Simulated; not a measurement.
# GaN: single point

Aim: for GaN, one run (single point).

Method: DFT r2SCAN, scalar-relativistic, plane waves, PAW.

**What was measured.**

Reference works give room-temperature lattice constants of a = 3.189 Å and c = 5.185 Å [3] and a density of 6.1 g/cm³ [7]. Electron microscopy and diffraction on an epitaxial film on AlN-buffered sapphire gave spacings of 2.59 Å for (0002) and 2.76 Å for (10-10) [14], which match these constants to the precision quoted. The compiled linear expansion coefficients, probably means over a range above room temperature, are 3.17 × 10⁻⁶ /K along c and 5.59 × 10⁻⁶ /K along a [10]; the latter is high against the usual value of roughly 4 × 10⁻⁶ /K. A compiled Poisson's ratio of 0.378 for <0001>, from X-ray measurements of the relative changes of a and c [11], is unusual: the commonly accepted elastic constants give about 0.2 for uniaxial stress along c, and a strain ratio of about 0.5 for biaxial stress in the basal plane. Compiled Raman frequencies at room temperature are 145 (E2 low), 533 (A1 TO), 560 (E1 TO), 567 (E2 high) and 735 cm⁻¹ (A1 LO) [4]; an LO phonon energy of 91.2 meV [10] corresponds to the last of these. The molar specific heat is listed as 38 J/(mol K) at room temperature [5]. Calorimetry on solution-grown single crystals, n-type through oxygen donors, gave a Debye temperature of 863 ± 3 K from a fit between 300 and 1400 K, taken as independent of temperature and with a linear term for thermal expansion [6]. The compiled static dielectric constant is 9.5 perpendicular and 10.4 parallel to c [1], and the high-frequency constant is 5.35 [9].

The compiled band gap is 3.4 eV at 300 K and 3.5 eV at 0 K, and rises with pressure by 4.2 × 10⁻⁶ eV/bar [2]. Even the 0 K gap is lowered by zero-point motion, so a static-lattice gap should be larger. The A, B and C exciton transitions are listed at 3.4751 ± 0.0005, 3.4815 ± 0.001 and 3.493 ± 0.005 eV [4]. The corresponding exciton energies of 20 and 18.5 meV (A and B, photoreflectance) and 22.4 meV (C, photoluminescence) [4] are evidently binding energies; that of A is below the roughly 25 meV now usually accepted. Cyclotron resonance at 6 K gave an electron polaron mass of 0.22 m0 [4], which exceeds the bare band mass. An acoustic deformation potential of 8.54 eV for conduction electrons was deduced, without screening, from low-temperature mobilities of a two-dimensional electron gas [15]. In photoemission from a thick film on c-plane sapphire, Ga 3d and N 1s lie 17.67 and 394.96 eV below the valence-band maximum [8]. An A-plane film on R-plane sapphire, with the band edge extrapolated linearly to 2.06 ± 0.03 eV and Ga 3d at 19.70 eV [13], gives a Ga 3d separation in close agreement. For an unintentionally doped n-type epilayer on sapphire, a photoluminescence activation energy of 0.51 eV was interpreted as the capture barrier for DX-centre formation, with oxygen proposed as the donor [12]. That assignment is doubtful, since oxygen in GaN is known as a shallow donor at ambient pressure.

Sources

[1] a printed reference work, on semiconductor material properties and physical constants tables
[2] a printed reference work, on semiconductor band gaps and basic material parameters
[3] a printed reference work, on crystal structure and properties of common semiconductors
[4] a printed reference work, on lattice and electronic properties of gallium compounds
[5] a printed reference work, on thermal properties of wide bandgap nitride semiconductors
[6] "Heat capacity of $\alpha$-GaN: Isotope Effects" (2005, arXiv:cond-mat/0503522)
[7] a printed reference work, on crystal structures of III-V compound semiconductors
[8] "Valence band offset of β-Ga2O3/wurtzite GaN heterostructure measured by X-ray photoelectron spectroscopy" (2012, doi:10.1186/1556-276X-7-562)
[9] a printed reference work, on basic parameters of gallium nitride semiconductor
[10] a printed reference work, on material properties of III-nitride semiconductors and SiC
[11] a printed reference work, on physical properties of gallium and aluminum nitride
[12] "Metastability from Photoluminescence of n-type GaN" (2004, arXiv:cond-mat/0411224)
[13] "Band offsets of non-polar A-plane GaN/AlN and AlN/GaN heterostructures measured by X-ray photoemission spectroscopy" (2014, doi:10.1186/1556-276X-9-470)
[14] "Study of Edge and Screw Dislocation Density in GaN/Al2O3 Heterostructure" (2019, doi:10.3390/ma12244205)
[15] a printed reference work, on electron transport and Hall analysis of GaN

The values used for the comparison:

From “Studying electronic properties in GaN without electrical contacts using γ-γ vs e−-γ Perturbed Angular Correlations”, 2019, pmc:6823545, for a bulk crystal of GaN: band gap 3.503 ± 0.005 eV (direct).

The results are compared with them further down.

## 1. The structure to begin with

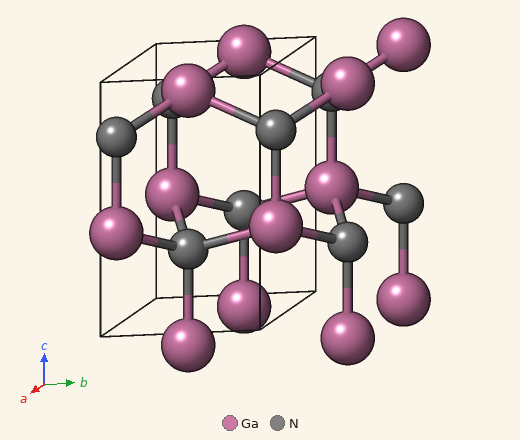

Start, viewed slightly off an axis; gallium pink, nitrogen grey. 2×2×1 cells are drawn. Atoms on the faces are drawn again on the opposite ones.

Structure file:

```cif
data_structure
_symmetry_space_group_name_H-M 'P 1'
_symmetry_Int_Tables_number 1
_cell_length_a 3.1890
_cell_length_b 3.1890
_cell_length_c 5.1850
_cell_angle_alpha 90.000
_cell_angle_beta 90.000
_cell_angle_gamma 120.000
_cell_volume 45.67
loop_
_atom_site_label
_atom_site_type_symbol
_atom_site_fract_x
_atom_site_fract_y
_atom_site_fract_z
_atom_site_occupancy
Ga1 Ga 0.33333 0.66667 0.00000 1
Ga2 Ga 0.66667 0.33333 0.50000 1
N1 N 0.33333 0.66667 0.37700 1
N2 N 0.66667 0.33333 0.87700 1
```

## 2. Single point: GaN, no spin

File input.yaml:

```yaml
crystal:
  lattice:
    - [3.189, 0.0, 0.0]
    - [-1.5945, 2.7617550127, 0.0]
    - [0.0, 0.0, 5.185]
  atoms:
    - { symbol: Ga, position: [0.3333333333, 0.6666666667, 0.0] }
    - { symbol: Ga, position: [0.6666666667, 0.3333333333, 0.5] }
    - { symbol: "N", position: [0.3333333333, 0.6666666667, 0.377] }
    - { symbol: "N", position: [0.6666666667, 0.3333333333, 0.877] }
scf:
  occupations: { method: gaussian, width: 0.01 }
  n_extra_bands: 10
output:
  eigenvalues: true
  eigenstates:
    kpoints:
      - [0, 0, 0]
      - [0.008791, 0, 0]
      - [0.013186, 0, 0]
      - [0.01978, 0, 0]
      - [0.026373, 0, 0]
      - [0.005075, 0.005075, 0]
      - [0.007613, 0.007613, 0]
      - [0.01142, 0.01142, 0]
      - [0.015226, 0.015226, 0]
      - [0, 0, 0.016504]
      - [0, 0, 0.024757]
      - [0, 0, 0.037135]
      - [0, 0, 0.049513]
    e_range: [-0.6, 5]
  write_density: true
  write_potential: true
  elf: true
  volumetric_format: npy
hamiltonian:
  xc: r2scan
kpoints:
  mp_grid: { grid: [10, 10, 6] }
```

Command:

```
$ dft run input.yaml --threads 8 --pin off --max-ram 16384MiB --backend cpu --events-out ev --progress --plain --runs-dir out
```

What it wrote:

```text
Warning: RAYON_NUM_THREADS=8 ignored (pool sized by the plan → 8); use --threads N
scf.n_extra_bands = 10 over 18 filled bands (N_el = 36.0): the run solves 28 bands
Engine: dft, aarch64-unknown-linux-gnu
Pseudopotentials: kind: paw
Pseudopotential: Ga, paw, valence charge 13, recommended cutoff 500 eV (meta_gga), Ga.paw
Pseudopotential: N, paw, valence charge 5, recommended cutoff 500 eV (meta_gga), N.paw
Functional definition: r2SCAN
  parameter k0 = 0.174
  parameter k1 = 0.065
  parameter a1 = 4.9479
  exchange = r2scan_x(k0 = k0, k1 = k1, a1 = a1)
  correlation = r2scan_c
Crystal: 4 atoms, lattice volume = 45.666 Å³
Basis set: ecut = 500 eV, 1141 PW (Γ), exchange–correlation on 96×96×160 points (64 copies of the dense FFT grid, shifted against one another)
Bands: 28, of which v1, the nominal top of the filled ones, is band 18 counted from 1 (17 counted from 0)
Symmetry: 12 space group operations
Space group: P63mc (ITA 186), of the structure as read, at distance tolerance 3.6e-5 Å
k-points: 56 of 600 (time reversal used)
Non-local potential: Ga, projectors of the file, l = 0: 2, l = 1: 2, l = 2: 3, l = 3: 1
Non-local potential: N, projectors of the file, l = 0: 2, l = 1: 2, l = 2: 1
PAW form: soft (Blöchl's): semilocal exchange-correlation on the pseudo side does not see the compensation charge
PAW frozen core: Ga, regenerated for the run's functional (the file was generated under x = pbe(κ = 0.804, μ = 0.2195149727645171), c = pbe(β = 0.06672455060314922))
PAW frozen core: N, regenerated for the run's functional (the file was generated under x = pbe(κ = 0.804, μ = 0.2195149727645171), c = pbe(β = 0.06672455060314922))
PAW one-centre angular grid: Ga, 590 points (default); XC on 160 Gauss nodes
PAW one-centre angular grid: N, 302 points (default); XC on 160 Gauss nodes
Initial density: superposition of atomic densities (neutral atoms: chi_scale 0, normalization atom), corrected by the library's trained network
Initial wavefunctions: pseudopotential atomic-orbital guess
Functional: x = r2scan, c = r2scan; τ floored in thin density (d = 2e-4 eV/Å³)
SCF iter   1: F=—  HF=-8352.711787 eV  |F-HF|=—  |Δ(HF+E_count)|=         —  Δρ=1.25e-2  dr2=2.66e-2  dr2_τ=1.89e-1  ethr=1.77e-3  ⟨swp⟩=5.4  Hψ=6833  notcnv=0  defer=1
preconditioner: auto → Resta (q_TF=auto, 2.622 Å⁻¹)  ε∞=3.4  [insulator: Δε(μ)=2.290 eV  Ē_g=21.217 eV  σ=0.010 eV  W_gap=1.00  n_scr=22 (ndim 8)  ℏωp=33.0 eV  f_vac=0.008  D(μ)=0.00/eV (n_scr^D=0)  ε∞_Penn≈3.4]
SCF iter   2: F=—  HF=-8352.774335 eV  |F-HF|=—  |Δ(HF+E_count)|=   6.25e-2  Δρ=5.73e-3  dr2=9.19e-3  dr2_τ=3.16e-4  ethr=7.40e-5  ⟨swp⟩=2.4  Hψ=3517  notcnv=0  defer=118
SCF iter   3: F=—  HF=-8352.773822 eV  |F-HF|=—  |Δ(HF+E_count)|=   5.13e-4  Δρ=3.61e-3  dr2=2.41e-3  dr2_τ=9.38e-5  ethr=2.55e-5  ⟨swp⟩=3.0  Hψ=2789  notcnv=0  defer=118
SCF iter   4: F=—  HF=-8352.773887 eV  |F-HF|=—  |Δ(HF+E_count)|=   6.51e-5  Δρ=4.04e-4  dr2=5.04e-5  dr2_τ=1.29e-5  ethr=6.71e-6  ⟨swp⟩=2.0  Hψ=1892  notcnv=0  defer=118
SCF iter   5: F=—  HF=-8352.773897 eV  |F-HF|=—  |Δ(HF+E_count)|=   9.99e-6  Δρ=1.52e-4  dr2=4.99e-6  dr2_τ=6.87e-7  ethr=1.40e-7  ⟨swp⟩=2.0  Hψ=2458  notcnv=0  defer=118
SCF iter   6: F=—  HF=-8352.773901 eV  |F-HF|=—  |Δ(HF+E_count)|=   4.33e-6  Δρ=6.06e-5  dr2=1.81e-6  dr2_τ=8.64e-8  ethr=1.39e-8  ⟨swp⟩=2.9  Hψ=2414  notcnv=0  defer=118
SCF iter   7: F=-8352.773901 eV  HF=-8352.773901 eV  |F-HF|=3.11e-8  |Δ(HF+E_count)|=   2.62e-7  Δρ=1.31e-5  dr2=7.71e-8  dr2_τ=4.44e-10  ethr=2.78e-10  ⟨swp⟩=5.9  Hψ=5450  notcnv=0
SCF 1 converged in 7 iterations: F = -8352.773901 eV  dr2 = 7.71e-8
NSCF: frozen V_eff on 13 k-points
SCF converged after 7 iterations
Free energy (F): -8352.773901 eV
Harris-Foulkes:  -8352.773901 eV  (|F-HF|=3.11e-8)
Internal energy: -8352.773901 eV  (E = F + TS)
E sigma→0 (E₀):  -8352.773901 eV
Fermi energy:    10.587408 eV
--- Per-component energies (eV) ---
  E_band       = -31.590253
  E_kinetic    = 494.030050
  E_local      = -3910.333029  (includes V_loc(G=0)·N_el)
  E_nonlocal   = 952.958236
  E_hartree    = 1804.081515
  E_xc         = -243.418546
  E_vxc        = -287.085789  (∫ρ·V_xc dr)
  E_paw        = -4274.802233  (= ΣΔE_a)
  E_vpaw       = -904.992045  (= ΣTr[D̂ρ^β])
  E_aug_tail   = -0.000038  (compensation charges beyond the density's cutoff)
  E_vtau       = 15.675763  (kinetic-family band-sum trace: ∫τ·v_τ [+ j·A + Jᵃ·Aᵃ] dr)
  E_ewald      = -3173.924588
  E_core_change = -1.365269  (= ΣΔE_core)
  E_smearing   = -0.000000  (= −TS)
  E_closure    = 0.000000  (closes the sum)
  Σ components = -8352.773901   (vs F -8352.773901, Δ=0.00e0)
--- Band table (eV; the first three rows and the last of 56) ---
  k-point 0: bands = ["-7.3505", "-6.3831", "-4.4611", "-4.4461", "-4.4461", "-4.3794", "-4.3794", "-4.1704", "-4.1704", "-4.0737", "-4.0737", "-2.9311", "2.2660", "8.3561", "8.3561", "9.3963", "9.4231", "9.4231", "11.7517", "14.2160", "19.3846", "19.9875", "19.9875", "20.9106", "21.8890", "21.8890", "24.7804", "25.7834"]
  k-point 1: bands = ["-7.2703", "-6.4225", "-4.4441", "-4.4441", "-4.4368", "-4.3862", "-4.3862", "-4.1616", "-4.1616", "-4.0781", "-4.0781", "-3.1893", "2.7642", "8.4243", "8.4243", "8.5950", "9.3484", "9.3484", "12.4272", "14.2706", "19.1767", "20.0167", "20.0167", "20.2563", "21.6164", "21.6164", "25.0697", "26.1800"]
  k-point 2: bands = ["-7.0555", "-6.5531", "-4.4367", "-4.4367", "-4.4031", "-4.4031", "-4.3407", "-4.1397", "-4.1397", "-4.0916", "-4.0916", "-3.6953", "3.9796", "7.1202", "8.6131", "8.6131", "9.1467", "9.1467", "13.4673", "14.3524", "18.7477", "19.1814", "20.1628", "20.1628", "21.0438", "21.0438", "25.7000", "27.2611"]
  k-point 55: bands = ["-6.2042", "-6.2042", "-4.3194", "-4.3194", "-4.2938", "-4.2938", "-4.1619", "-4.1619", "-4.1185", "-4.1185", "-2.5786", "-2.5786", "3.1853", "3.1853", "5.3146", "5.3146", "7.8902", "7.8902", "16.2225", "16.2225", "17.5654", "17.5654", "19.1947", "19.1947", "23.5572", "23.5572", "24.9734", "24.9734"]
```

Run time: 5.1 s. Hardware: 8 threads of Arm Neoverse N1, shared host; peak memory 0.56 GiB.

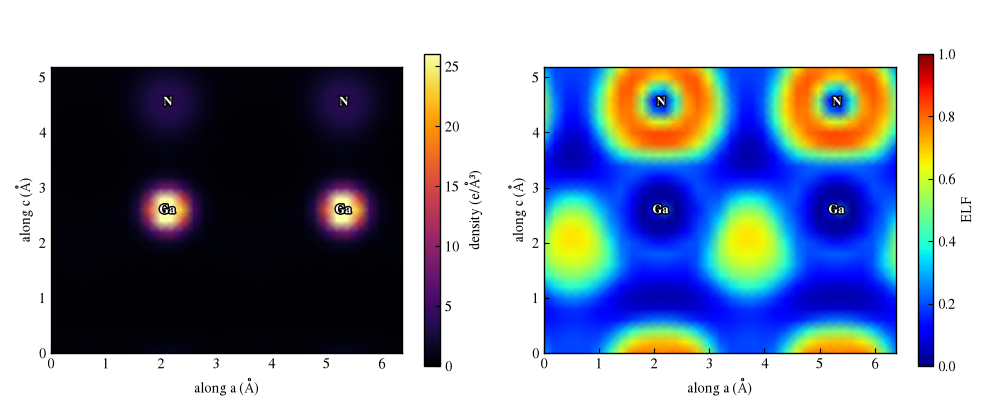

Density (left) and ELF (right) in a lattice plane of the grid's cell (edges 3.19 and 5.18 Å, at 0.333 of the third edge), which holds Ga and N. Only atoms in the plane are labelled; the density scale stops at 26.03 e/Å³. Both are smooth fields of the valence electrons: close to the nuclei they are not physical.

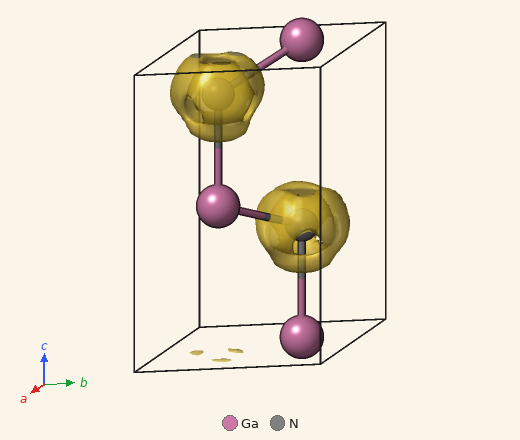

Surface of ELF = 0.79, drawn in one cell.

The highest ELF values outside the cores: 0.85 in the shell around N, 0.6 Å from N.

## 3. Results

| step | volume (Å³/atom) | pressure (GPa) | energy (eV) | gap on the mesh (eV) | time |
| --- | --- | --- | --- | --- | --- |
| 2 | 11.42 | n/a | -8352.774 | 2.33 | 5.1 s |

What this shows: Measured gap of GaN: 3.503 eV (direct; quoted in “Studying electronic properties in GaN without electrical contacts using γ-γ vs e−-γ Perturbed Angular Correlations”, 2019, pmc:6823545). This calculation gives 2.33 eV (-1.17 eV). It is a Kohn-Sham gap, without temperature or zero-point motion. Semilocal functionals usually fall short of measured gaps.
